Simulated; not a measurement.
# SiC: symmetry broken, then relaxed, part 2 of 4

Aim: for SiC, break the symmetry and see whether a relaxation comes back and disturb the structure and relax it again.

DFT LDA, scalar-relativistic, plane waves, PAW. Earlier steps stand in the parts before.

### Step 5. Relaxation of the disturbed structure

File input.yaml:

```yaml
crystal:
  lattice:
    - [-3.0584217968, 0.0, 0.0]
    - [0.0, 5.2973419431, 0.0]
    - [1.5292108984, -2.6486709716, -10.0121483168]
  atoms:
    - { symbol: Si, position: [0.0276662758, 0.6888066226, 0.0741120741] }
    - { symbol: Si, position: [0.5344922605, 0.206685247, 0.0502049985] }
    - { symbol: Si, position: [0.8061047004, 0.1295576046, 0.5815254425] }
    - { symbol: Si, position: [0.2560538359, 0.5992675984, 0.5427916301] }
    - { symbol: Si, position: [0.6838647945, 0.6558246445, 0.3011204671] }
    - { symbol: Si, position: [0.1282346259, 0.1562747759, 0.3230783737] }
    - { symbol: Si, position: [0.9281885266, 0.8866327599, 0.7982078941] }
    - { symbol: Si, position: [0.3839108938, 0.4254666605, 0.8259909467] }
    - { symbol: C, position: [0.07056712, 0.7792305455, 0.2491421487] }
    - { symbol: C, position: [0.679625101, 0.3042950089, 0.2512422933] }
    - { symbol: C, position: [0.8412381049, 0.1647495415, 0.7520046778] }
    - { symbol: C, position: [0.4089541161, 0.7521093461, 0.7483797642] }
    - { symbol: C, position: [0.2394229983, 0.2632231187, 0.5058120586] }
    - { symbol: C, position: [0.7601278239, 0.7363277035, 0.4932895858] }
    - { symbol: C, position: [0.4571186748, 0.5079790074, 0.9984554825] }
    - { symbol: C, position: [1.0424321474, 0.9915718148, 1.0006461619] }
basis:
  ecutwfc: 420
kpoints:
  mp_grid: { grid: [8, 8, 8] }
hamiltonian:
  xc: lda
scf:
  occupations: { method: gaussian, width: 0.05 }
output:
  forces: true
  stress: true
  eigenvalues: true
relax:
  adjacent_minimum: "off"
  f_tol: 0.01
  max_steps: 80
  cell: { stress_tol: 0.1 }
```

Started as:

```bash
$ dft run input.yaml --threads 2 --pin off --max-ram 5120MiB --backend cpu --events-out ev --progress --plain --runs-dir out
```

Standard output:

```text
Warning: RAYON_NUM_THREADS=2 ignored (pool sized by the plan → 2); use --threads N
Engine: dft, aarch64-unknown-linux-gnu
Pseudopotentials: kind: paw
Pseudopotential: Si, paw, valence charge 4, recommended cutoff 420 eV (normal), Si.paw
Pseudopotential: C, paw, valence charge 4, recommended cutoff 420 eV (normal), C.paw
Functional definition: SPW92
  exchange = slater_x
  correlation = pw_c
Crystal: 16 atoms, lattice volume = 162.212 Å³
Basis set: ecut = 420 eV, 3145 PW (Γ)
Bands: 48, of which v1, the nominal top of the filled ones, is band 32 counted from 1 (31 counted from 0)
Symmetry: 1 space group operations
Space group: P1 (ITA 1), of the structure as read, at distance tolerance 5.5e-5 Å
k-points: 260 of 512 (time reversal used)
Non-local potential: Si, projectors of the file, l = 0: 2, l = 1: 2, l = 2: 2
Non-local potential: C, projectors of the file, l = 0: 2, l = 1: 2, l = 2: 1
PAW form: soft (Blöchl's): semilocal exchange-correlation on the pseudo side does not see the compensation charge
PAW frozen core: Si, regenerated for the run's functional, and the local potential with it (the file was generated under x = pbe(κ = 0.804, μ = 0.2195149727645171), c = pbe(β = 0.06672455060314922))
PAW frozen core: C, regenerated for the run's functional, and the local potential with it (the file was generated under x = pbe(κ = 0.804, μ = 0.2195149727645171), c = pbe(β = 0.06672455060314922))
PAW one-centre angular grid: Si, 110 points (default); XC on 64 Gauss nodes
PAW one-centre angular grid: C, 110 points (default); XC on 64 Gauss nodes
Initial density: superposition of atomic densities (neutral atoms: chi_scale 0, normalization atom), corrected by the library's trained network
Initial wavefunctions: pseudopotential atomic-orbital guess
Functional: x = slater, c = lda
SCF iter   1: F=—  HF=-6811.362377 eV  |F-HF|=—  |Δ(HF+E_count)|=         —  Δρ=7.68e-3  dr2=9.60e-2  ethr=1.77e-3  ⟨swp⟩=6.5  Hψ=61822  notcnv=0  defer=920
preconditioner: auto → Resta (q_TF=auto, 2.337 Å⁻¹)  ε∞=5.0  [insulator: Δε(μ)=1.168 eV  Ē_g=11.648 eV  σ=0.050 eV  W_gap=1.00  n_scr=26 (ndim 8)  ℏωp=23.3 eV  f_vac=0.000  D(μ)=0.00/eV (n_scr^D=0)  ε∞_Penn≈5.0]
SCF iter   2: F=—  HF=-6811.337421 eV  |F-HF|=—  |Δ(HF+E_count)|=   2.50e-2  Δρ=3.52e-3  dr2=1.31e-2  ethr=1.50e-4  ⟨swp⟩=2.4  Hψ=21944  notcnv=0  defer=1786
SCF iter   3: F=—  HF=-6811.333864 eV  |F-HF|=—  |Δ(HF+E_count)|=   3.56e-3  Δρ=1.08e-3  dr2=1.17e-3  ethr=2.05e-5  ⟨swp⟩=2.0  Hψ=17632  notcnv=0  defer=1786
SCF iter   4: F=—  HF=-6811.333556 eV  |F-HF|=—  |Δ(HF+E_count)|=   3.08e-4  Δρ=1.26e-4  dr2=2.20e-5  ethr=1.83e-6  ⟨swp⟩=2.2  Hψ=18109  notcnv=0  defer=1786
SCF iter   5: F=—  HF=-6811.333556 eV  |F-HF|=—  |Δ(HF+E_count)|=   2.54e-7  Δρ=4.34e-5  dr2=3.51e-6  ethr=3.44e-8  ⟨swp⟩=2.2  Hψ=17050  notcnv=0  defer=1786
SCF iter   6: F=—  HF=-6811.333556 eV  |F-HF|=—  |Δ(HF+E_count)|=   2.88e-7  Δρ=1.07e-5  dr2=1.82e-7  ethr=5.48e-9  ⟨swp⟩=2.2  Hψ=16746  notcnv=0  defer=1786
SCF iter   7: F=-6811.333556 eV  HF=-6811.333556 eV  |F-HF|=6.58e-9  |Δ(HF+E_count)|=  6.14e-10  Δρ=2.31e-6  dr2=1.08e-8  ethr=1.56e-10  ⟨swp⟩=12.4  Hψ=65312  notcnv=0
SCF 1 converged in 7 iterations: F = -6811.333556 eV  dr2 = 1.08e-8
relax step   1: F+E_penalty+E_count = -6811.33355568 eV  Δ(F+E_penalty+E_count) = +0.000e0 eV  max|allowed force component| = 8.255e0 eV/Å  Δτ_max = 0.0000 Å  P = +10.862 GPa  Ω = 162.212 Å³  (7 SCF iters, dr2 threshold 1.00e-7 eV, accepted)
Crystal: 16 atoms, lattice volume = 161.400 Å³
Basis set: ecut = 420 eV, 3157 PW (Γ)
Initial density: handed on by an earlier stage of this run
Initial wavefunctions: those handed on with the density
iter 1 solved again at ethr=1.74e-3 eV; its pass at ethr=3.10e-3 eV (dr2=1.11e0 eV) is discarded
SCF iter   1: F=—  HF=-6816.055564 eV  |F-HF|=—  |Δ(HF+E_count)|=         —  Δρ=2.52e-2  dr2=1.12e0  ethr=1.74e-3  ⟨swp⟩=3.1  Hψ=66811  notcnv=0  defer=1
preconditioner: auto → Resta (q_TF=auto, 2.338 Å⁻¹)  ε∞=4.9  [insulator: Δε(μ)=1.984 eV  Ē_g=11.913 eV  σ=0.050 eV  W_gap=1.00  n_scr=26 (ndim 8)  ℏωp=23.4 eV  f_vac=0.000  D(μ)=0.00/eV (n_scr^D=0)  ε∞_Penn≈4.9]
SCF iter   2: F=—  HF=-6815.723601 eV  |F-HF|=—  |Δ(HF+E_count)|=   3.32e-1  Δρ=1.14e-2  dr2=2.14e-1  ethr=1.74e-3  ⟨swp⟩=3.5  Hψ=23005  notcnv=0  defer=61
SCF iter   3: F=—  HF=-6815.648770 eV  |F-HF|=—  |Δ(HF+E_count)|=   7.48e-2  Δρ=1.99e-3  dr2=4.84e-3  ethr=3.34e-4  ⟨swp⟩=3.8  Hψ=25618  notcnv=0  defer=221
SCF iter   4: F=—  HF=-6815.647857 eV  |F-HF|=—  |Δ(HF+E_count)|=   9.13e-4  Δρ=5.57e-4  dr2=4.54e-4  ethr=7.56e-6  ⟨swp⟩=2.3  Hψ=19670  notcnv=0  defer=221
SCF iter   5: F=—  HF=-6815.647786 eV  |F-HF|=—  |Δ(HF+E_count)|=   7.05e-5  Δρ=8.29e-5  dr2=1.03e-5  ethr=7.10e-7  ⟨swp⟩=2.7  Hψ=19571  notcnv=0  defer=221
SCF iter   6: F=-6815.647785 eV  HF=-6815.647786 eV  |F-HF|=5.50e-7  |Δ(HF+E_count)|=   8.72e-7  Δρ=2.18e-5  dr2=8.33e-7  ethr=2.50e-9  ⟨swp⟩=10.7  Hψ=70205  notcnv=0
SCF 2 converged in 6 iterations: F = -6815.647785 eV  dr2 = 8.33e-7
relax step   2: F+E_penalty+E_count = -6815.64778502 eV  Δ(F+E_penalty+E_count) = -4.314e0 eV  max|allowed force component| = 4.366e0 eV/Å  Δτ_max = 0.1561 Å  P = +4.986 GPa  Ω = 161.400 Å³  energy of the carried Pulay correction = +1.885e-3 eV  (6 SCF iters, dr2 threshold 1.60e-6 eV, accepted)
Crystal: 16 atoms, lattice volume = 161.690 Å³
iter 1 solved again at ethr=1.94e-3 eV; its pass at ethr=3.10e-3 eV (dr2=1.24e0 eV) is discarded
SCF iter   1: F=—  HF=-6818.091687 eV  |F-HF|=—  |Δ(HF+E_count)|=         —  Δρ=2.58e-2  dr2=1.25e0  ethr=1.94e-3  ⟨swp⟩=3.0  Hψ=68791  notcnv=0
preconditioner: auto → Resta (q_TF=auto, 2.338 Å⁻¹)  ε∞=4.8  [insulator: Δε(μ)=2.163 eV  Ē_g=11.992 eV  σ=0.050 eV  W_gap=1.00  n_scr=26 (ndim 8)  ℏωp=23.4 eV  f_vac=0.000  D(μ)=0.00/eV (n_scr^D=0)  ε∞_Penn≈4.8]
SCF iter   2: F=—  HF=-6817.709350 eV  |F-HF|=—  |Δ(HF+E_count)|=   3.82e-1  Δρ=1.16e-2  dr2=2.29e-1  ethr=1.94e-3  ⟨swp⟩=3.9  Hψ=23067  notcnv=0  defer=79
SCF iter   3: F=—  HF=-6817.624618 eV  |F-HF|=—  |Δ(HF+E_count)|=   8.47e-2  Δρ=1.45e-3  dr2=2.43e-3  ethr=3.58e-4  ⟨swp⟩=3.9  Hψ=26029  notcnv=0  defer=265
SCF iter   4: F=—  HF=-6817.624280 eV  |F-HF|=—  |Δ(HF+E_count)|=   3.38e-4  Δρ=4.18e-4  dr2=2.57e-4  ethr=3.79e-6  ⟨swp⟩=2.2  Hψ=20398  notcnv=0  defer=269
SCF iter   5: F=—  HF=-6817.624241 eV  |F-HF|=—  |Δ(HF+E_count)|=   3.88e-5  Δρ=7.33e-5  dr2=7.63e-6  ethr=4.02e-7  ⟨swp⟩=2.5  Hψ=18171  notcnv=0  defer=269
SCF iter   6: F=-6817.624240 eV  HF=-6817.624240 eV  |F-HF|=1.21e-7  |Δ(HF+E_count)|=   6.46e-7  Δρ=1.20e-5  dr2=2.38e-7  ethr=2.50e-9  ⟨swp⟩=10.6  Hψ=68952  notcnv=0
SCF 3 converged in 6 iterations: F = -6817.624240 eV  dr2 = 2.38e-7
relax step   3: F+E_penalty+E_count = -6817.62424012 eV  Δ(F+E_penalty+E_count) = -1.976e0 eV  max|allowed force component| = 7.949e-2 eV/Å  Δτ_max = 0.1350 Å  P = +0.733 GPa  Ω = 161.690 Å³  energy of the carried Pulay correction = +1.212e-3 eV  (6 SCF iters, dr2 threshold 1.60e-6 eV, accepted)
Crystal: 16 atoms, lattice volume = 162.043 Å³
iter 1 solved again at ethr=1.96e-6 eV; its pass at ethr=3.10e-3 eV (dr2=1.26e-3 eV) is discarded
SCF iter   1: F=—  HF=-6817.625771 eV  |F-HF|=—  |Δ(HF+E_count)|=         —  Δρ=8.23e-4  dr2=1.27e-3  ethr=1.96e-6  ⟨swp⟩=2.6  Hψ=42940  notcnv=0
preconditioner: auto → Resta (q_TF=auto, 2.337 Å⁻¹)  ε∞=4.8  [insulator: Δε(μ)=2.174 eV  Ē_g=11.975 eV  σ=0.050 eV  W_gap=1.00  n_scr=26 (ndim 8)  ℏωp=23.3 eV  f_vac=0.000  D(μ)=0.00/eV (n_scr^D=0)  ε∞_Penn≈4.8]
SCF iter   2: F=—  HF=-6817.625412 eV  |F-HF|=—  |Δ(HF+E_count)|=   3.60e-4  Δρ=3.29e-4  dr2=1.69e-4  ethr=1.96e-6  ⟨swp⟩=2.4  Hψ=20823  notcnv=0
SCF iter   3: F=—  HF=-6817.625357 eV  |F-HF|=—  |Δ(HF+E_count)|=   5.51e-5  Δρ=8.38e-5  dr2=9.09e-6  ethr=2.65e-7  ⟨swp⟩=2.5  Hψ=20645  notcnv=0
SCF iter   4: F=-6817.625354 eV  HF=-6817.625354 eV  |F-HF|=4.31e-8  |Δ(HF+E_count)|=   2.15e-6  Δρ=1.31e-5  dr2=2.29e-7  ethr=2.50e-9  ⟨swp⟩=12.5  Hψ=73606  notcnv=0
SCF 4 converged in 4 iterations: F = -6817.625354 eV  dr2 = 2.29e-7
relax step   4: F+E_penalty+E_count = -6817.62535435 eV  Δ(F+E_penalty+E_count) = -1.114e-3 eV  max|allowed force component| = 2.258e-3 eV/Å  Δτ_max = 0.0041 Å  P = +0.216 GPa  Ω = 162.043 Å³  energy of the carried Pulay correction = +3.905e-4 eV  (4 SCF iters, dr2 threshold 1.60e-6 eV, accepted)
Crystal: 16 atoms, lattice volume = 162.192 Å³
iter 1 solved again at ethr=1.93e-7 eV; its pass at ethr=3.10e-3 eV (dr2=1.23e-4 eV) is discarded
SCF iter   1: F=—  HF=-6817.625152 eV  |F-HF|=—  |Δ(HF+E_count)|=         —  Δρ=2.43e-4  dr2=1.18e-4  ethr=1.93e-7  ⟨swp⟩=1.0  Hψ=35621  notcnv=0
preconditioner: auto → Resta (q_TF=auto, 2.337 Å⁻¹)  ε∞=4.8  [insulator: Δε(μ)=2.179 eV  Ē_g=11.970 eV  σ=0.050 eV  W_gap=1.00  n_scr=26 (ndim 8)  ℏωp=23.3 eV  f_vac=0.000  D(μ)=0.00/eV (n_scr^D=0)  ε∞_Penn≈4.8]
SCF iter   2: F=—  HF=-6817.625116 eV  |F-HF|=—  |Δ(HF+E_count)|=   3.62e-5  Δρ=6.78e-5  dr2=9.83e-6  ethr=1.84e-7  ⟨swp⟩=2.8  Hψ=22042  notcnv=0
SCF iter   3: F=—  HF=-6817.625113 eV  |F-HF|=—  |Δ(HF+E_count)|=   3.03e-6  Δρ=2.38e-5  dr2=8.92e-7  ethr=1.54e-8  ⟨swp⟩=2.8  Hψ=22382  notcnv=0
SCF iter   4: F=-6817.625113 eV  HF=-6817.625113 eV  |F-HF|=2.26e-10  |Δ(HF+E_count)|=   1.91e-7  Δρ=2.36e-6  dr2=7.20e-9  ethr=2.15e-10  ⟨swp⟩=8.9  Hψ=58340  notcnv=0
SCF 5 converged in 4 iterations: F = -6817.625113 eV  dr2 = 7.20e-9
relax step   5: F+E_penalty+E_count = -6817.62511289 eV  Δ(F+E_penalty+E_count) = +2.415e-4 eV  max|allowed force component| = 3.001e-4 eV/Å  Δτ_max = 0.0002 Å  P = +0.002 GPa  Ω = 162.192 Å³  energy of the carried Pulay correction = +4.715e-5 eV  (4 SCF iters, dr2 threshold 1.38e-7 eV, accepted)
Initial wavefunctions: pseudopotential atomic-orbital guess (no wavefunctions were taken with the density)
iter 1 solved again at ethr=8.35e-8 eV; its pass at ethr=3.10e-3 eV (dr2=5.35e-5 eV) is discarded
SCF iter   1: F=—  HF=-6817.625054 eV  |F-HF|=—  |Δ(HF+E_count)|=         —  Δρ=2.70e-6  dr2=8.08e-9  ethr=8.35e-8  ⟨swp⟩=3.5  Hψ=98783  notcnv=0
eigensolver tolerance schedule: the retry pair's looser diagonalisation over-reported the residual by 6618.52 of it (diagonalisation noise at 0.22 of the residual, at the tolerance the schedule requests for it); recorded, not acted on — ethr = c·dr2/N_el stays at c = 1.0e-1
preconditioner: auto → Resta (q_TF=auto, 2.337 Å⁻¹)  ε∞=4.8  [insulator: Δε(μ)=2.182 eV  Ē_g=11.971 eV  σ=0.050 eV  W_gap=1.00  n_scr=26 (ndim 8)  ℏωp=23.3 eV  f_vac=0.000  D(μ)=0.00/eV (n_scr^D=0)  ε∞_Penn≈4.8]
SCF iter   2: F=—  HF=-6817.625054 eV  |F-HF|=—  |Δ(HF+E_count)|=   1.46e-7  Δρ=1.45e-6  dr2=2.60e-9  ethr=1.26e-11  ⟨swp⟩=3.0  Hψ=24944  notcnv=0
SCF iter   3: F=-6817.625054 eV  HF=-6817.625054 eV  |F-HF|=5.55e-11  |Δ(HF+E_count)|=  5.84e-10  Δρ=4.07e-7  dr2=2.34e-10  ethr=1.00e-12  ⟨swp⟩=5.3  Hψ=51251  notcnv=0
SCF 6 converged in 3 iterations: F = -6817.625054 eV  dr2 = 2.34e-10
relax step   6: F+E_penalty+E_count = -6817.62505423 eV  Δ(F+E_penalty+E_count) = +5.867e-5 eV  max|allowed force component| = 3.017e-4 eV/Å  Δτ_max = 0.0000 Å  P = +0.029 GPa  Ω = 162.192 Å³  stress off target by 3.11e-2 GPa  SCF on the basis re-selected at this cell (its energy is not comparable with the rows above)  (3 SCF iters)
basis re-selected at this cell: Δ(F+E_penalty+E_count) = +5.867e-5 eV, ΔP = +0.027 GPa vs the last step (what re-selecting the basis moved, of the pressure what is left beyond the Pulay correction that the steps carried, after the strain that the cell walked since its last selection, with what the two solves' SCF thresholds leave and, on support functions, any second-order correction that the steps lacked; it is no measure of the basis error at this ecutwfc). This SCF's stress stands 3.11e-2 GPa from its target on what of the cell is left free (relax.cell.stress_tol is 1.00e-1 GPa) and its largest allowed force component is 3.02e-4 eV/Å (relax.f_tol is 1.00e-2 eV/Å): within both
SCF converged after 3 iterations
Free energy (F): -6817.625054 eV
Harris-Foulkes:  -6817.625054 eV  (|F-HF|=5.55e-11)
Internal energy: -6817.625054 eV  (E = F + TS)
E sigma→0 (E₀):  -6817.625054 eV
Fermi energy:    10.660119 eV
--- Per-component energies (eV) ---
  E_band       = 229.385896
  E_kinetic    = 1094.586906
  E_local      = -843.515094  (includes V_loc(G=0)·N_el)
  E_nonlocal   = 433.424572
  E_hartree    = 254.258741
  E_xc         = -840.764477
  E_vxc        = -878.910740  (∫ρ·V_xc dr)
  E_paw        = -4624.637400  (= ΣΔE_a)
  E_vpaw       = -84.717418  (= ΣTr[D̂ρ^β])
  E_aug_tail   = 0.000121  (compensation charges beyond the density's cutoff)
  E_ewald      = -2292.155729
  E_core_change = 1.177306  (= ΣΔE_core)
  E_smearing   = -0.000000  (= −TS)
  E_closure    = -0.000000  (closes the sum)
  Σ components = -6817.625054   (vs F -6817.625054, Δ=0.00e0)
--- Forces (eV/Å), atoms counted from 1 ---
  atom   1  Si    -0.00008894     0.00002234    -0.00009184
  atom   2  Si    -0.00007297     0.00004201    -0.00016254
  atom   3  Si    -0.00005710     0.00003607    -0.00012175
  atom   4  Si    -0.00008316     0.00002480    -0.00009914
  atom   5  Si     0.00001985    -0.00015357     0.00029565
  atom   6  Si    -0.00013565    -0.00010851     0.00026642
  atom   7  Si    -0.00007190     0.00012043     0.00003255
  atom   8  Si    -0.00000867    -0.00004609     0.00009301
  atom   9  C     -0.00009916     0.00015585    -0.00007250
  atom  10  C      0.00017591     0.00008613     0.00001036
  atom  11  C      0.00002734    -0.00003018    -0.00016591
  atom  12  C      0.00009983    -0.00004338    -0.00019806
  atom  13  C      0.00005313    -0.00002608     0.00007479
  atom  14  C      0.00012918    -0.00000908     0.00009893
  atom  15  C      0.00005611     0.00000079    -0.00006762
  atom  16  C      0.00003833    -0.00007109     0.00001061
  max |Σ_I F_I| component: 9.70e-5 eV/Å
--- Stress (GPa, compression-positive) ---
        0.030974       0.000451       0.000205
        0.000451       0.028900       0.000051
        0.000205       0.000051       0.025879
  P = ⅓ Tr σ = 0.0286 GPa (0.286 kbar)
--- Band table (eV; the first three rows and the last of 260) ---
  k-point 0: bands = ["-5.9873", "-4.7848", "-4.7485", "-2.2942", "-2.2676", "-2.2676", "-1.2280", "-1.2280", "0.8265", "1.4133", "1.4134", "2.1327", "2.1328", "5.1739", "5.2122", "5.7109", "5.7109", "6.5087", "6.5088", "7.0335", "7.0335", "8.0001", "8.0001", "8.3736", "8.3745", "8.8380", "8.8387", "8.9810", "8.9818", "9.5168", "9.5686", "9.5692", "12.1603", "12.1603", "13.7447", "13.7447", "14.7822", "15.3538", "15.7259", "15.7259", "15.9937", "16.1074", "16.5623", "16.5628", "16.5689", "16.5697", "16.8532", "16.8532"]
  k-point 1: bands = ["-5.9678", "-5.0476", "-4.4537", "-2.3939", "-2.3477", "-2.1715", "-1.3546", "-1.1048", "0.9575", "1.2273", "1.4895", "2.0593", "2.3728", "4.4584", "5.3669", "5.8531", "5.9323", "6.4062", "6.6379", "6.9087", "7.3417", "7.7988", "8.1776", "8.3828", "8.3836", "8.7776", "8.7783", "9.0456", "9.0463", "9.4063", "9.5543", "9.5548", "12.0897", "12.1336", "13.5503", "14.0636", "14.7956", "15.3084", "15.4150", "15.6895", "16.0497", "16.1799", "16.5743", "16.5749", "16.5780", "16.5787", "16.9876", "16.9908"]
  k-point 2: bands = ["-5.9094", "-5.2934", "-4.1132", "-2.6523", "-2.4077", "-2.0666", "-1.4773", "-0.9961", "1.0576", "1.3095", "1.3840", "2.2202", "2.6385", "3.7403", "4.9952", "5.7065", "6.3319", "6.6635", "6.7923", "7.0547", "7.5857", "7.6579", "8.3177", "8.4106", "8.4114", "8.6840", "8.6848", "9.0930", "9.1522", "9.1529", "9.5127", "9.5133", "11.9879", "11.9898", "13.5533", "14.3326", "14.8352", "15.1785", "15.2067", "15.3406", "16.1811", "16.3638", "16.6017", "16.6024", "16.6042", "16.6048", "16.9511", "17.0053"]
  k-point 259: bands = ["-2.4575", "-2.2679", "-2.2678", "-1.9163", "-1.6383", "-1.2284", "-1.2284", "-0.8904", "0.9061", "1.2188", "1.4131", "1.4132", "2.1323", "2.1323", "2.5043", "2.9348", "4.5836", "5.4094", "5.7109", "5.7109", "6.2727", "6.5096", "6.5096", "7.0331", "7.0332", "7.1499", "7.1781", "7.3289", "7.9732", "8.0009", "8.0009", "8.4401", "11.7520", "11.8773", "12.1611", "12.1611", "13.7454", "13.7455", "13.7602", "14.3444", "14.8441", "15.3084", "15.7266", "15.7267", "16.7494", "16.8529", "16.8529", "17.1720"]
--- Relaxed structure (5 steps of the walk, 5 accepted, 1 SCFs on fresh bases) ---
  F+E_penalty+E_count = -6817.62505423 eV   max|allowed force component| = 3.017e-4 eV/Å   (the final SCF, on the basis selected at the relaxed cell)
  cell:  # Å, volume = 162.1915 Å³
    - [-3.0583947131340112, 3.988968989295711e-6, 6.601632633571635e-7]
    - [-6.909096959363323e-6, 5.297001927720642, -5.054397759083597e-7]
    - [1.5292029722472538, -2.648502003097221, -10.011623744930088]
  atoms:
    - { symbol: Si, position: [0.031075421519914895, 0.6977361342104753, 0.06215719888113258] }
    - { symbol: Si, position: [0.5310762619950962, 0.19773613934430512, 0.06215702099433154] }
    - { symbol: Si, position: [0.7810796036996428, 0.11442063310416067, 0.562157251634899] }
    - { symbol: Si, position: [0.2810801701245822, 0.6144204366562437, 0.5621571166896507] }
    - { symbol: Si, position: [0.6560480967964619, 0.6560420175652797, 0.31209947291959617] }
    - { symbol: Si, position: [0.15604815750581363, 0.15604153837288828, 0.3120991809689391] }
    - { symbol: Si, position: [0.9060497606949302, 0.9060567952417495, 0.8120976181999243] }
    - { symbol: Si, position: [0.4060500337562769, 0.40605788791862213, 0.81209779631738] }
    - { symbol: C, position: [0.12509327638081175, 0.7917443309525241, 0.2501937562602303] }
    - { symbol: C, position: [0.6250977566986422, 0.29174509782985475, 0.250194022492293] }
    - { symbol: C, position: [0.8750983007424504, 0.20844832549423553, 0.7501927797737887] }
    - { symbol: C, position: [0.37509921299400467, 0.7084481971217134, 0.7501924644693231] }
    - { symbol: C, position: [0.24977761097685328, 0.24977624604169893, 0.49955252496921904] }
    - { symbol: C, position: [0.7497791333228495, 0.749776400788289, 0.49955275580829883] }
    - { symbol: C, position: [0.4997743379874031, 0.49977574591853263, 0.999551393508566] }
    - { symbol: C, position: [0.9997748646042645, 0.9997760732394253, 0.9995516457124272] }
```

Run time: 10 min. Hardware: 2 threads of Arm Neoverse V2, shared host; peak memory 1.5 GiB.

The steps of the relaxation:

| step | E - E(step 1) (eV/cell) | largest force component (eV/Å) | pressure (GPa) | volume (Å³) |
| --- | --- | --- | --- | --- |
| 1 | 0.0000 | 8.2553 | 10.86 | 162.21 |
| 2 | -4.3142 | 4.3658 | 4.99 | 161.40 |
| 3 | -6.2907 | 0.0795 | 0.73 | 161.69 |
| 4 | -6.2918 | 0.0023 | 0.22 | 162.04 |
| 5 | -6.2916 | 0.0003 | 0.00 | 162.19 |
| 6 | -6.2915 | 0.0003 | 0.03 | 162.19 |

Step 1 is the start. Step 6 repeats the geometry before it on a plane-wave basis chosen anew for that cell, so its energy need not be comparable with the rows above.

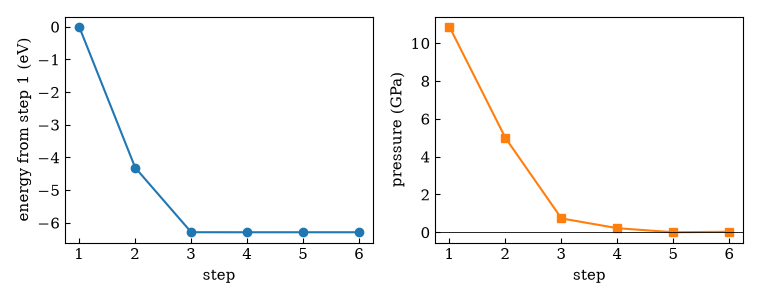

Energy and pressure along the relaxation.

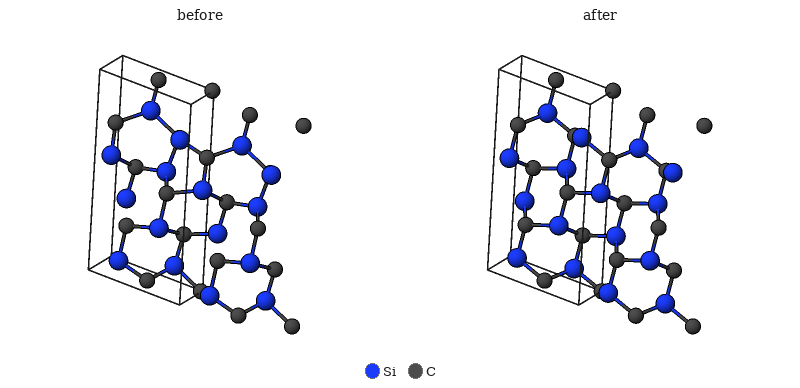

Before and after, at one scale.

|  | before | after | change |
| --- | --- | --- | --- |
| a (Å) | 3.058 | 3.058 | 0.0 % |
| b (Å) | 5.297 | 5.297 | 0.0 % |
| c (Å) | 10.469 | 10.468 | 0.0 % |
| volume (Å³/atom) | 10.14 | 10.14 | 0.0 % |
| shortest distance (Å) | 1.578 | 1.871 | +18.6 % |
| space group (0.01 Å) | P1 | P6_3mc | changed |

(Part 2 of 4 ends here.)
